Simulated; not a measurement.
# NO2 (nitrogen dioxide): levels of theory compared

We compute a comparison of 6 runs (UHF/STO-3G, U-r2SCAN/STO-3G, U-revPBE/STO-3G, U-wB97X/STO-3G, UCAM-B3LYP/STO-3G, UPBE/STO-3G) of NO2 (nitrogen dioxide). 

The results are computed with an electronic-structure code.

42 further runs of the same task are left out: 8 that didn't finish, 34 set aside as unsound or not needed.

**Experimental background.**

Nitrogen dioxide is a bent molecule. In the gas phase, a compiled structure gives an N–O bond length of 1.188 ± 0.005 Å and an O–N–O angle of 134.10 ± 0.25° [4].

Its compiled enthalpy of formation from the elements, for the ideal gas at 0 K, is 8.59 ± 0.2 kcal/mol [1]. At 298 K, reference works give 34.23 ± 0.5 kJ/mol [2] and 7.93 kcal/mol [3]. The second of these is about 33 kJ/mol, so the two differ by roughly 1 kJ/mol, more than the uncertainty attached to the first. The molar heat capacity of the gas at constant volume is listed as 6.9 cal/(mol K) at room temperature [8].

The first adiabatic ionisation energy is 9.586 ± 0.002 eV [6] and the electron affinity 2.273 eV [7], both compiled values. The gas-phase proton affinity is tabulated as 591.0 kJ/mol [5]. For the oxygen 1s level, a compilation of gas-phase photoelectron data gives a binding energy of 541.3 eV [11].

The permanent electric dipole moment is listed as 0.316 × 10⁻¹⁸ esu cm, and the mean polarisability volume as 30.2 × 10⁻²⁵ cm³ [9].

In the near infrared, the ν₁+3ν₃ combination band of the main isotopologue, ¹⁶O¹⁴N¹⁶O, is centred at 5984.7 cm⁻¹, a value quoted from earlier work [10]. The same band of ¹⁸O¹⁴N¹⁸O was first observed at 5854 cm⁻¹, with a Fourier-transform spectrometer coupled to an optical cavity that lengthens the absorption path [10]. That measurement was made at room temperature on a gas mixture at a total pressure of 8.2 mbar, prepared by oxygen exchange between NO₂ and H₂¹⁸O [10]. Replacing both oxygen atoms thus lowers the band centre by about 131 cm⁻¹. Because of anharmonicity, both centres lie below the corresponding sums of harmonic wavenumbers.

Sources

[1] a printed reference work, on enthalpies of formation of small gas molecules
[2] a printed reference work, on thermodynamic properties of minerals and nitrogen compounds
[3] a printed reference work, on thermochemical properties of nickel, niobium and nitrogen compounds
[4] a printed reference work, on bond lengths and angles of inorganic molecules
[5] a printed reference work, on gas-phase proton affinities and ionisation energies
[6] a printed reference work, on ionisation energies of gas-phase atoms and small molecules
[7] a printed reference work, on electron affinities and ionization of atoms and molecules
[8] a printed reference work, on kinetic theory and specific heats of gases
[9] a printed reference work, on physical properties of adsorbate gases and vapors
[10] "Experimental observation of the ν1+3ν3 combination bands of 16O14N18O and 18O14N18O in the near infrared spectral region" (2024, doi:10.1016/j.heliyon.2024.e24853)
[11] a printed reference work, on core-level binding energies from photoelectron spectroscopy

The runs below aren't set against these values.

## (1) The structure to begin with

NO2 has 3 atoms, charge 0, and is taken as a doublet. SMILES: `[O]N=O`. The O3–N2 distance was set to 2.951 Å, away from the relaxed value. At this shape a bond of the SMILES string is far longer than usual.

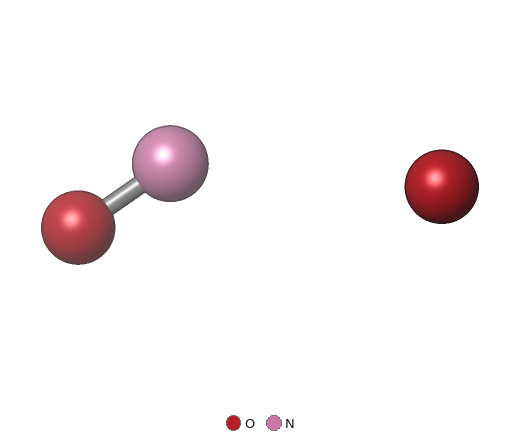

Viewed from a chosen angle; oxygen red, nitrogen pink.

## (2) A single-point energy at UHF/STO-3G (run 1)

in.yaml reads:

```yaml
crystal:
  periodic: [false, false, false]
  atoms:
    - {symbol: O, position_ang: [-0.239398, -2.756162, -0.420778]}
    - {symbol: "N", position_ang: [-0.688968, -1.672152, -0.552128]}
    - {symbol: O, position_ang: [0.046180, 1.100790, 0.141070]}
basis:
  gaussian:
    orbitals: STO-3G
hamiltonian:
  xc: hf
accuracy: high
total_charge: 0
magnetization:
  spin_polarized: true
  initial_magnetization: 1
```

The run is started by

```sh
$ dft run in.yaml --threads 1 --pin off --max-ram 2610MiB --events-out events.jsonl --progress --plain --runs-dir runs
```

What it wrote:

```text
Warning: RAYON_NUM_THREADS=1 ignored (pool sized by the plan → 1); use --threads N
Functional definition: HF
  name "HF"
  exchange = exact_x
  correlation = 0
229 factors; integrals over basis functions are off by at most 3.1e-8 eV
mean field evaluation 1: about -5463.3582 eV, gradient 7.6e0 eV
mean field evaluation 2: about -5463.3598 eV, gradient 7.6e0 eV
mean field evaluation 4: about -5463.3857 eV, gradient 6.8e0 eV
mean field evaluation 8: about -5373.6404 eV, gradient 7.1e1 eV
mean field evaluation 16: about -5476.1688 eV, gradient 1.2e1 eV
mean field evaluation 32: about -5478.8318 eV, gradient 3.8e-3 eV
mean field evaluation 64: about -5349.5900 eV, gradient 2.4e1 eV
mean field evaluation 96: about -5478.8318 eV, gradient 4.7e-3 eV
mean field evaluation 128: about -5478.8299 eV, gradient 6.9e-3 eV
mean field evaluation 160: about -5478.5956 eV, gradient 4.5e-1 eV
mean field evaluation 192: about -5478.8311 eV, gradient 7.8e-3 eV
mean field evaluation 224: about -5477.1786 eV, gradient 1.0e0 eV
mean field evaluation 256: about -5476.9484 eV, gradient 2.2e0 eV
mean field evaluation 288: about -5478.8306 eV, gradient 3.1e-2 eV
mean field evaluation 320: about -5478.5760 eV, gradient 3.8e-1 eV
mean field evaluation 352: about -5478.5570 eV, gradient 3.9e-1 eV
mean field evaluation 384: about -5477.2475 eV, gradient 9.6e-1 eV
mean field evaluation 416: about -5477.2698 eV, gradient 5.1e-1 eV
mean field evaluation 448: about -5463.5783 eV, gradient 2.2e0 eV
mean field evaluation 480: about -5466.7782 eV, gradient 1.0e1 eV
mean field -5478.83261865 eV, -201.3433850492 hartree, gradient 2.3e-8 eV, S^2 2.097032; 8 other end points of the search recorded, 0 dependent functions left out
reference -5478.83261865 eV, -201.3433850492 hartree; 12, 11 occupied and 3, 4 virtual orbitals, 229 factors
Total energy: -5478.83261865 eV, -201.3433850492 hartree
```

It took 0.62 s on 1 thread of Arm Neoverse V1, shared host.

## (3) A single-point energy at U-r2SCAN/STO-3G (run 2)

in.yaml reads:

```yaml
crystal:
  periodic: [false, false, false]
  atoms:
    - symbol: O
      position_ang: [-0.239398, -2.756162, -0.420778]
    - symbol: N
      position_ang: [-0.688968, -1.672152, -0.552128]
    - symbol: O
      position_ang: [0.046180, 1.100790, 0.141070]
basis:
  gaussian:
    orbitals: STO-3G
magnetization:
  spin_polarized: true
  initial_magnetization: 1
hamiltonian:
  xc: {name: r2SCAN}
accuracy: high
```

The run is started by

```sh
$ dft run in.yaml --threads 1 --pin off --max-ram 2610MiB --events-out events.jsonl --progress --plain --runs-dir runs
```

What it wrote, shortened:

```text
Warning: RAYON_NUM_THREADS=1 ignored (pool sized by the plan → 1); use --threads N
Functional definition: r2SCAN
  name "r2SCAN"
[...]
229 factors; integrals over basis functions are off by at most 3.1e-8 eV
[...]
mean field -5499.77703086 eV, -202.1130780014 hartree, gradient 9.6e-9 eV, S^2 1.755562; 8 other end points of the search recorded, 0 dependent functions left out
reference -5499.77703107 eV, -202.1130780091 hartree; 12, 11 occupied and 3, 4 virtual orbitals, 229 factors
Total energy: -5499.77703107 eV, -202.1130780091 hartree
```

Wall time 48 s (1 thread of Arm Neoverse V1, shared host); peak memory 0.17 GiB.

Runs 3 to 5 aren't shown in full; the table further down has their settings and results.

## (4) A single-point energy at UPBE/STO-3G (run 6)

job.yaml reads:

```yaml
crystal:
  periodic: [false, false, false]
  atoms:
    - {symbol: O, position_ang: [-0.239398, -2.756162, -0.420778]}
    - {symbol: "N", position_ang: [-0.688968, -1.672152, -0.552128]}
    - {symbol: O, position_ang: [0.046180, 1.100790, 0.141070]}
basis:
  gaussian:
    orbitals: STO-3G
magnetization:
  spin_polarized: true
  initial_magnetization: 1
hamiltonian:
  xc: pbe
accuracy: high
```

The run is started by

```sh
$ dft run job.yaml --threads 1 --pin off --max-ram 2610MiB --events-out events.jsonl --progress --plain --runs-dir runs
```

What it wrote, shortened:

```text
Warning: RAYON_NUM_THREADS=1 ignored (pool sized by the plan → 1); use --threads N
Functional definition: PBE
  name "PBE"
[...]
229 factors; integrals over basis functions are off by at most 3.1e-8 eV
[...]
mean field -5495.55388730 eV, -201.9578803379 hartree, gradient 2.2e-8 eV, S^2 1.730792; 15 other end points of the search recorded, 0 dependent functions left out
reference -5495.55388824 eV, -201.9578803728 hartree; 12, 11 occupied and 3, 4 virtual orbitals, 229 factors
Total energy: -5495.55388824 eV, -201.9578803728 hartree
```

It took 47 s on 1 thread of Arm Neoverse V1, shared host; peak memory 0.1 GiB.

## (5) Overview of the runs

```tsv
run	level	energy (Eh)	⟨S²⟩	wall time
1	UHF/STO-3G	-201.343385	2.097	0.62 s
2	U-r2SCAN/STO-3G	-202.113078	1.756	48 s
3	U-revPBE/STO-3G	-202.140939	1.733	40 s
4	U-wB97X/STO-3G	-202.159499	1.749	65 s
5	UCAM-B3LYP/STO-3G	-202.081124	1.747	8.7 s
6	UPBE/STO-3G	-201.957880	1.731	47 s
```

## (6) Summary of results

| quantity | value |
| --- | --- |
| run 6: total energy | -201.95788 Eh |
| run 6: ⟨S²⟩ | 1.731 |

In words: Totals of different functionals can't be ranked against each other. In runs 1, 2, 3, 4, 5, 6 the basis is minimal, so the values are rough. Spin contamination of the reference: run 1 ⟨S²⟩ = 2.10, run 2 ⟨S²⟩ = 1.76, run 4 ⟨S²⟩ = 1.75, run 5 ⟨S²⟩ = 1.75, run 3 ⟨S²⟩ = 1.73, run 6 ⟨S²⟩ = 1.73. Where it is this large, the reference is a mixture of spin states, and values that rest on it are in doubt. All runs together took 3.5 min, the longest 65 s.
